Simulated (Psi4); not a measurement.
# MP2/cc-pVQZ (density fitting, density fitting for correlation, sweep point 6) run of HNO2 (nitrous acid)

Aim: the vertical electron affinity of HNO2 (nitrous acid) at MP2/cc-pVQZ (density fitting, density fitting for correlation, sweep point 6), from 2 runs. 

Program for the calculation: Psi4 1.11.

**Experimental background.**

Nitrous acid has planar trans and cis conformers, which need separate calculations. For the ideal gas at 0 K, a reference work gives formation enthalpies from the elements of $-17.37 \pm 0.32$ kcal/mol (trans) and $-16.85 \pm 0.32$ kcal/mol (cis) [1]. Another compilation gives $-78.66$ and $-76.57$ kJ/mol, respectively, for the gas [2]; these fit room temperature rather than 0 K, since the thermal shift makes the formation enthalpy more negative by roughly 6 kJ/mol. Both place trans lower, by $0.52$ kcal/mol [1] and $2.09$ kJ/mol [2]. Zero-point energy makes the 0 K formation enthalpies less negative than static reaction energies, by roughly 5 kcal/mol. The total dipole moment of the gas-phase cis conformer is compiled as $1.423$ D [4].

Infrared spectra were taken at 11 K in solid argon, on material sublimed from electron-irradiated ice and redeposited with the argon; both conformers were identified by comparison with literature band positions [3]. The trans lines include the O–H stretch at $3568.4$ cm$^{-1}$, the N=O stretch at $1688.1$ cm$^{-1}$ and, as the lower member of a close pair, the N–O–H bend at $1263.8$ cm$^{-1}$ [3]. For cis, the N=O stretch lies at $1632.8$ cm$^{-1}$ and the N–O stretch at $850.2$ cm$^{-1}$ [3]. These are anharmonic fundamentals of a molecule held in a matrix. A harmonic calculation should place the O–H stretch higher, by roughly 200 cm$^{-1}$, mostly through anharmonicity, with a smaller contribution from the lowering of this mode by argon.

Sources

[1] a printed reference work, on enthalpies of formation of small gas molecules
[2] a printed reference work, on thermochemical data and chemical exergy of inorganic compounds
[3] "VIZSLA -- Versatile Ice Zigzag Sublimation Setup for Laboratory Astrochemistry" (2021, arXiv:2107.00445)
[4] a printed reference work, on electric dipole moments of small molecules

The runs below aren't set against these values.

## Step 1: The structure to begin with

The species is HNO2 (4 atoms), meant as a singlet with charge 0. As SMILES, `O=NO`. The shape is that of a GFN2-xTB optimisation.

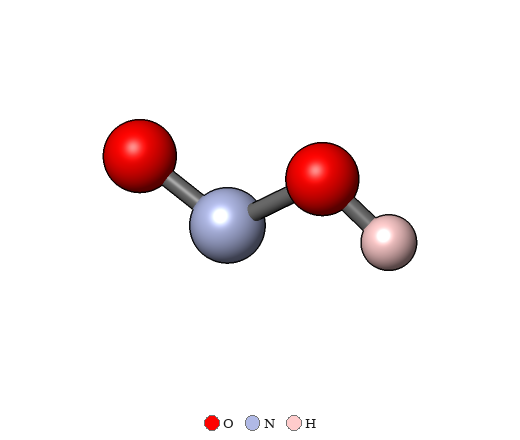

Viewed from a chosen angle; oxygen red, nitrogen light blue, hydrogen pink.

## Step 2: The energy at MP2/cc-pVQZ (density fitting, density fitting for correlation, sweep point 6)

The input, job.in:

```
memory 1600 mb

molecule {
  0 1
  O      0.80256669     0.08634159     2.78037294
  N      0.60340845    -0.77747112     0.73185313
  O     -0.67514245     0.78595599    -0.95499199
  H     -0.73081378    -0.09482646    -2.55723408
  units au
  symmetry c1
}

set basis cc-pVQZ
set puream true
set scf_type df
set num_frozen_docc 0

result, w = energy("mp2", return_wfn=True)
print_variables()
```

Command:

```
psi4 -i job.in -o job.out -n 1
```

job.out (excerpt; [...] marks lines left out):

```text
[...]
  Running in c1 symmetry.
[...]
  Nuclear repulsion =   69.815417200840841
[...]
  Multiplicity = 1
[...]
  Nalpha       = 12
  Nbeta        = 12
[...]
    Number of basis functions: 195
[...]
   @DF-RHF iter   1:  -204.64389301945707   -7.30448e-01   2.52404e-03 DIIS/ADIIS
[...]
   @DF-RHF iter  13:  -204.73682141910373   -1.26192e-11   2.68813e-09 DIIS
[...]
    Orbital Energies [Eh]
    ---------------------
    Doubly Occupied:
       1A    -20.653369     2A    -20.642709     3A    -15.790008
       4A     -1.596193     5A     -1.411350     6A     -0.951340
       7A     -0.788851     8A     -0.729011     9A     -0.682518
      10A     -0.619768    11A     -0.527355    12A     -0.456261
[...]
  @DF-RHF Final Energy:  -204.73682141910373
   => Energetics <=
    Nuclear Repulsion Energy =             69.8154172008408409
    One-Electron Energy =                -419.4070095300120329
    Two-Electron Energy =                 144.8547709100674581
    Total Energy =                       -204.7368214191037339
[...]
 Multipole Moments:
 ------------------------------------------------------------------------------------
     Multipole            Electronic (a.u.)      Nuclear  (a.u.)        Total (a.u.)
 ------------------------------------------------------------------------------------
 L = 1.  Multiply by 2.5417464519 to convert [e a0] to [Debye]
 Dipole X            :          0.3635375           -0.4668098           -0.1032723
 Dipole Y            :         -0.2800022           -0.0751991           -0.3552013
 Dipole Z            :          0.7448156           -1.6570138           -0.9121982
 Magnitude           :                                                    0.9843469
[...]
```

It took 6.3 s on 1 thread of AMD EPYC 7R43 (Zen 3), shared host; peak memory 0.37 GiB.

## Step 3: The doublet anion at the same level

The input, calc.in:

```
memory 1600 mb

molecule {
  -1 2
  O      0.80256669     0.08634159     2.78037294
  N      0.60340845    -0.77747112     0.73185313
  O     -0.67514245     0.78595599    -0.95499199
  H     -0.73081378    -0.09482646    -2.55723408
  units au
  symmetry c1
}

set basis cc-pVQZ
set reference uhf
set puream true
set scf_type df
set num_frozen_docc 0
set maxiter 100

E, wfn = energy('mp2', return_wfn=True)
print_variables()
```

Command:

```
psi4 -n 1 calc.in calc.out
```

calc.out (excerpt; [...] marks lines left out):

```text
[...]
  Running in c1 symmetry.
[...]
  Nuclear repulsion =   69.815417200840841
[...]
  Multiplicity = 2
[...]
  Nalpha       = 13
  Nbeta        = 12
[...]
    Number of basis functions: 195
[...]
   @DF-UHF iter   1:  -204.58610527546023   -6.72660e-01   2.69429e-03 ADIIS/DIIS
[...]
   @DF-UHF iter  15:  -204.70908141993536   -1.31024e-11   4.74545e-09 DIIS
[...]
   @S^2 Observed:                7.687780079E-01
[...]
    Orbital Energies [Eh]
    ---------------------
    Alpha Occupied:
       1A    -20.332645     2A    -20.263618     3A    -15.373380
       4A     -1.256606     5A     -1.098118     6A     -0.651886
       7A     -0.463882     8A     -0.443046     9A     -0.398172
      10A     -0.289564    11A     -0.278435    12A     -0.121846
      13A     -0.046921
    Alpha Virtual:
      14A      0.305040    15A      0.534295    16A      0.564740
      17A      0.674740    18A      0.686514    19A      0.699684
      20A      0.749138    21A      0.773060    22A      0.824750
      23A      0.828024    24A      0.841634    25A      0.865355
[...]
  @DF-UHF Final Energy:  -204.70908141993536
   => Energetics <=
    Nuclear Repulsion Energy =             69.8154172008408409
    One-Electron Energy =                -427.5318592889059346
    Two-Electron Energy =                 153.0073606681297349
    Total Energy =                       -204.7090814199353588
  UHF NO Occupations:
  HONO-2 :   11  A 1.9970795
  HONO-1 :   12  A 1.9948822
[...]
 Multipole Moments:
 ------------------------------------------------------------------------------------
     Multipole            Electronic (a.u.)      Nuclear  (a.u.)        Total (a.u.)
 ------------------------------------------------------------------------------------
 L = 1.  Multiply by 2.5417464519 to convert [e a0] to [Debye]
 Dipole X            :          0.2065020           -0.4668098           -0.2603078
 Dipole Y            :         -0.0388053           -0.0751991           -0.1140044
 Dipole Z            :          0.6168542           -1.6570138           -1.0401596
 Magnitude           :                                                    1.0782807
[...]
```

It took 7.8 s on 1 thread of AMD EPYC 7R43 (Zen 3), shared host; peak memory 0.37 GiB.

## Step 4: Summary of results

At MP2/cc-pVQZ (density fitting, density fitting for correlation, sweep point 6):

| quantity | value |
| --- | --- |
| singlet HNO2: total energy | -205.55655 Eh |
| singlet HNO2: HOMO energy (Hartree–Fock orbitals) | -12.42 eV |
| singlet HNO2: LUMO energy (Hartree–Fock orbitals) | 2.62 eV |
| singlet HNO2: HOMO–LUMO gap (Hartree–Fock orbitals) | 15.03 eV |
| singlet HNO2: correlation energy | -819.7 mEh |
| doublet anion: total energy | -205.52261 Eh |
| doublet anion: HOMO energy (Hartree–Fock orbitals) (highest over α and β) | -1.28 eV |
| doublet anion: LUMO energy (Hartree–Fock orbitals) (lowest over α and β) | 8.30 eV |
| doublet anion: correlation energy | -813.5 mEh |
| doublet anion: ⟨S²⟩ of the reference determinant | 0.769 |
| vertical electron affinity (to the doublet anion) | -0.924 eV |

What this shows: The anion lies 0.92 eV (89.1 kJ/mol) above the neutral: the electron isn't bound at this level, and such a value depends on the basis. Without diffuse functions anions come out too high.
